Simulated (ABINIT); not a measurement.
# SnTe (Fm-3m) in ABINIT: notebook

One crystal, SnTe, is run at these levels: WC, revPBE+D3, rPW86PBE; tasks: band structure, equation of state.

All numbers are computed with ABINIT 10.8.3 (patched build); they aren't measurements. Logs are shortened: lines on timing, memory, paths and dates and some standing lists are left out, and cuts for length are marked. The log counts tension as positive stress, the text compression.

**What was measured.**

A printed reference work, textbook reports, for a bulk crystal of SnTe at 300 K: band gap 0.18 eV (direct).

The results are compared with them further down.

### Step 1. The crystal as given

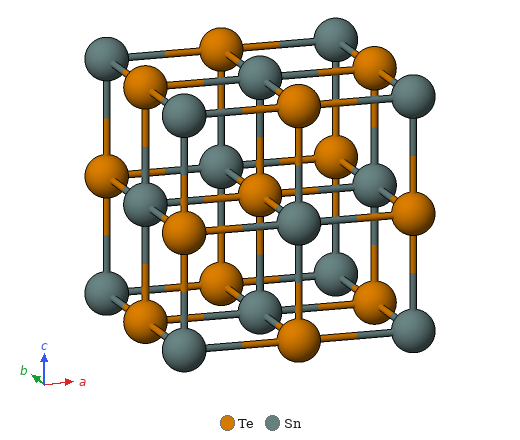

The structure, seen slightly off an axis (tellurium orange, tin teal).

### Step 2. Band structure, WC

run.abi reads:

```
# Datasets: ground state, then fixed potential
ndtset 2

# Pseudopotentials
pp_dirpath "./"
pseudos "Te.GGA_PBE-JTH.xml, Sn.GGA_PBE-JTH.xml"

# Structure
acell 4.455974803 4.455974803 4.455974803 Angstrom
rprim
     0.0000000000     0.7071067812     0.7071067812
     0.7071067812     0.0000000000     0.7071067812
     0.7071067812     0.7071067812     0.0000000000
ntypat 2
znucl 52 50
natom 2
typat 1 2
xred
     0.5000000000     0.5000000000     0.5000000000
     0.0000000000     0.0000000000     0.0000000000

# Plane-wave basis
ecut 15.0
pawecutdg 30.0

# Exchange and correlation
ixc 23

# Bands and occupations
occopt 3
tsmear 0.05 eV

# SCF cycle
nstep 100

# Output
iomode 3
prtwf 0
prteig 0
prtebands 0
enunit 2
prtden1 1

# Dataset 1
kptopt1 1
ngkpt1 7 7 7
nshiftk1 1
shiftk1 0.0 0.0 0.0
nband1 14
tolvrs1 1.0e-9

# Dataset 2: bands along G-X-W-K-G-L-U-W-L-K
iscf2 -2
getden2 1
nband2 18
nbdbuf2 2
tolwfr2 1.0e-12
kptopt2 -9
ndivsm2 5
prteig2 1
prtvol2 -3
kptbounds2
     0.0000000000     0.0000000000     0.0000000000
     0.5000000000     0.0000000000     0.5000000000
     0.5000000000     0.2500000000     0.7500000000
     0.3750000000     0.3750000000     0.7500000000
     0.0000000000     0.0000000000     0.0000000000
     0.5000000000     0.5000000000     0.5000000000
     0.6250000000     0.2500000000     0.6250000000
     0.5000000000     0.2500000000     0.7500000000
     0.5000000000     0.5000000000     0.5000000000
     0.3750000000     0.3750000000     0.7500000000
```

Potentials or basis: JTH PAW PBE v2.0.

Launch:

```
$ abinit run.abi > log 2>&1
```

run.abo:

```text
.Version 10.8.3 of ABINIT
 DATASET    1 : space group Fm -3 m (#225); Bravais cF (face-center cubic)
================================================================================
 Values of the parameters that define the memory need for DATASET  1.
     intxc =       0    ionmov =       0      iscf =      17    lmnmax =      18
     lnmax =       6     mgfft =      30  mpssoang =       3    mqgrid =    3001
     natom =       2  nloc_mem =       2    nspden =       1   nspinor =       1
    nsppol =       1      nsym =      48    n1xccc =       1    ntypat =       2
    occopt =       3   xclevel =       2
       mpw =        1187          nfft =       27000          nkpt =          20
 PAW method is used; the additional fine FFT grid is defined by:
   mgfftf=        45    nfftf =     91125
================================================================================
================================================================================

 DATASET    2 : space group Fm -3 m (#225); Bravais cF (face-center cubic)
================================================================================
 Values of the parameters that define the memory need for DATASET  2.
     intxc =       0    ionmov =       0      iscf =      -2    lmnmax =      18
     lnmax =       6     mgfft =      30  mpssoang =       3    mqgrid =    3001
     natom =       2  nloc_mem =       2    nspden =       1   nspinor =       1
    nsppol =       1      nsym =      48    n1xccc =       1    ntypat =       2
    occopt =       3   xclevel =       2
       mpw =        1211          nfft =       27000          nkpt =          87
 PAW method is used; the additional fine FFT grid is defined by:
   mgfftf=        45    nfftf =     91125
================================================================================
================================================================================

--------------------------------------------------------------------------------
------------- Echo of variables that govern the present computation ------------
--------------------------------------------------------------------------------
 -outvars: echo values of preprocessed input variables --------
            acell      8.4205720016E+00  8.4205720016E+00  8.4205720016E+00 Bohr
              amu      1.27600000E+02  1.18710000E+02
             ecut      1.50000000E+01 Hartree
           enunit           2
           getden1          0
           getden2          1
             iscf1         17
             iscf2         -2
              ixc          23
           jdtset        1    2
           kptopt1          1
           kptopt2         -9
         kptrlatt        7    0    0      0    7    0      0    0    7
          kptrlen1     5.89440040E+01
          kptrlen2     3.00000000E+01
            natom           2
            nband1         14
[... 959 lines left out ...]
  -0.12144   -0.08040    0.03015    0.09153    0.09153    0.11700    0.16673    0.16673
   0.22975    0.24817
 kpt#   5, nband= 18, wtk=  1.00000, kpt=  0.1429  0.0000  0.1429 (reduced coord)
[... 316 lines left out ...]
  -0.83520   -0.83488   -0.83457   -0.83441   -0.83433   -0.45098   -0.32468   -0.19648
  -0.13773   -0.11231    0.03934    0.04649    0.12530    0.15942    0.24195    0.26916
   0.36480    0.41668
 kpt#  85, nband= 18, wtk=  1.00000, kpt=  0.4028  0.4028  0.6944 (reduced coord)
  -0.83525   -0.83485   -0.83459   -0.83439   -0.83432   -0.44904   -0.31933   -0.21008
  -0.14409   -0.12115    0.05283    0.06025    0.14351    0.14534    0.24739    0.27107
   0.36561    0.42964
 kpt#  86, nband= 18, wtk=  1.00000, kpt=  0.3889  0.3889  0.7222 (reduced coord)
  -0.83529   -0.83482   -0.83462   -0.83436   -0.83430   -0.44756   -0.31407   -0.22011
  -0.14954   -0.12887    0.06542    0.07100    0.13032    0.15969    0.25671    0.27636
   0.36597    0.42646
 kpt#  87, nband= 18, wtk=  1.00000, kpt=  0.3750  0.3750  0.7500 (reduced coord)
  -0.83532   -0.83480   -0.83465   -0.83434   -0.83429   -0.44685   -0.30939   -0.22574
  -0.15399   -0.13550    0.07669    0.07728    0.12057    0.16834    0.26724    0.28525
   0.37198    0.41077
 Eigenvalues (   eV  ) for nkpt=  87  k points:
 kpt#   1, nband= 18, wtk=  1.00000, kpt=  0.0000  0.0000  0.0000 (reduced coord)
 -22.71776  -22.71776  -22.71229  -22.71229  -22.71229  -13.78008   -5.70613   -3.07266
  -3.07266   -3.07266    2.46379    2.46379    2.46379    3.84677    3.84677    3.84677
   5.98085    6.10590
 kpt#   2, nband= 18, wtk=  1.00000, kpt=  0.0357  0.0000  0.0357 (reduced coord)
 -22.71790  -22.71774  -22.71236  -22.71212  -22.71212  -13.76560   -5.79468   -3.10048
  -3.10048   -2.94775    2.19296    2.46113    2.46113    3.74360    3.93157    3.93157
   6.10250    6.23685
 kpt#   3, nband= 18, wtk=  1.00000, kpt=  0.0714  0.0000  0.0714 (reduced coord)
 -22.71835  -22.71749  -22.71247  -22.71166  -22.71166  -13.72237   -6.01817   -3.18067
  -3.18067   -2.62047    1.56103    2.46389    2.46389    3.49329    4.17118    4.17118
   6.17291    6.46324
 kpt#   4, nband= 18, wtk=  1.00000, kpt=  0.1071  0.0000  0.1071 (reduced coord)
 -22.71909  -22.71718  -22.71271  -22.71099  -22.71099  -13.65104   -6.30374   -3.30444
  -3.30444   -2.18778    0.82054    2.49077    2.49077    3.18374    4.53702    4.53702
   6.25181    6.75312
 kpt#   5, nband= 18, wtk=  1.00000, kpt=  0.1429  0.0000  0.1429 (reduced coord)
[... 317 lines left out ...]
  -3.74779   -3.05609    1.07042    1.26499    3.40950    4.33807    6.58380    7.32427
   9.92677   11.33852
 kpt#  85, nband= 18, wtk=  1.00000, kpt=  0.4028  0.4028  0.6944 (reduced coord)
 -22.72822  -22.71744  -22.71042  -22.70481  -22.70297  -12.21904   -8.68953   -5.71647
  -3.92096   -3.29672    1.43766    1.63945    3.90522    3.95490    6.73176    7.37607
   9.94873   11.69101
 kpt#  86, nband= 18, wtk=  1.00000, kpt=  0.3889  0.3889  0.7222 (reduced coord)
 -22.72936  -22.71661  -22.71122  -22.70414  -22.70252  -12.17868   -8.54633   -5.98945
  -4.06925   -3.50666    1.78009    1.93192    3.54619    4.34552    6.98537    7.52013
   9.95865   11.60469
 kpt#  87, nband= 18, wtk=  1.00000, kpt=  0.3750  0.3750  0.7500 (reduced coord)
 -22.73029  -22.71593  -22.71202  -22.70350  -22.70214  -12.15935   -8.41883   -6.14265
  -4.19027   -3.68701    2.08691    2.10282    3.28099    4.58080    7.27200    7.76216
  10.12221   11.17771

== END DATASET(S) ==============================================================
================================================================================

 -outvars: echo values of variables after computation  --------
            acell      8.4205720016E+00  8.4205720016E+00  8.4205720016E+00 Bohr
           etotal1    -7.8107567553E+01
            fcart1    -0.0000000000E+00 -0.0000000000E+00 -0.0000000000E+00
                      -0.0000000000E+00 -0.0000000000E+00 -0.0000000000E+00
            rprim      0.0000000000E+00  7.0710678120E-01  7.0710678120E-01
                       7.0710678120E-01  0.0000000000E+00  7.0710678120E-01
                       7.0710678120E-01  7.0710678120E-01  0.0000000000E+00
           strten1     1.2348450263E-05  1.2348450263E-05  1.2348450263E-05
                       0.0000000000E+00  0.0000000000E+00  0.0000000000E+00
           xangst      3.1508500001E+00  3.1508500001E+00  3.1508500001E+00
                       0.0000000000E+00  0.0000000000E+00  0.0000000000E+00
             xred      5.0000000000E-01  5.0000000000E-01  5.0000000000E-01
                       0.0000000000E+00  0.0000000000E+00  0.0000000000E+00
 Calculation completed.
```

It took 36 s on 1 thread of AMD EPYC 9R14 (Zen 4), shared host; peak memory 0.13 GiB.

Results:

```
Free energy                                           : -2125.4152 eV
Band gap on the k mesh                                : 0.68 eV, direct
Valence electrons inside the program's atomic spheres : Te 3.14; Sn 11.81
```

Levels at the corners of the path, in eV from the valence-band top:
| point | band 8 | band 9 | band 10 | band 11 | band 12 | band 13 |
| --- | --- | --- | --- | --- | --- | --- |
| Γ | -2.06 | -2.06 | -2.06 | 3.48 | 3.48 | 3.48 |
| X | -5.53 | -3.67 | -3.67 | 2.18 | 5.02 | 5.02 |
| W | -4.77 | -4.77 | -0.75 | 0.90 | 4.67 | 4.67 |
| K | -5.13 | -3.17 | -2.67 | 3.10 | 3.12 | 4.30 |
| Γ | -2.06 | -2.06 | -2.06 | 3.48 | 3.48 | 3.48 |
| L | -1.72 | -1.72 | 0.00 | 0.17 | 0.40 | 0.40 |
| U | -5.13 | -3.17 | -2.67 | 3.10 | 3.12 | 4.30 |
| W | -4.77 | -4.77 | -0.75 | 0.90 | 4.67 | 4.67 |
| L | -1.72 | -1.72 | 0.00 | 0.17 | 0.40 | 0.40 |
| K | -5.13 | -3.17 | -2.67 | 3.10 | 3.12 | 4.30 |

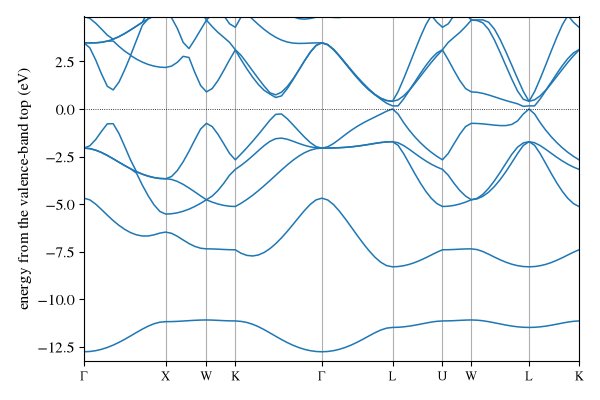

Bands along the path. Deeper bands lie below the picture.

Caveat: spin-orbit coupling is left out, which moves the levels of the heavy elements; an odd mesh through Γ misses points on the zone boundary, where band edges often lie.

(Continued in part 2 of 2.)
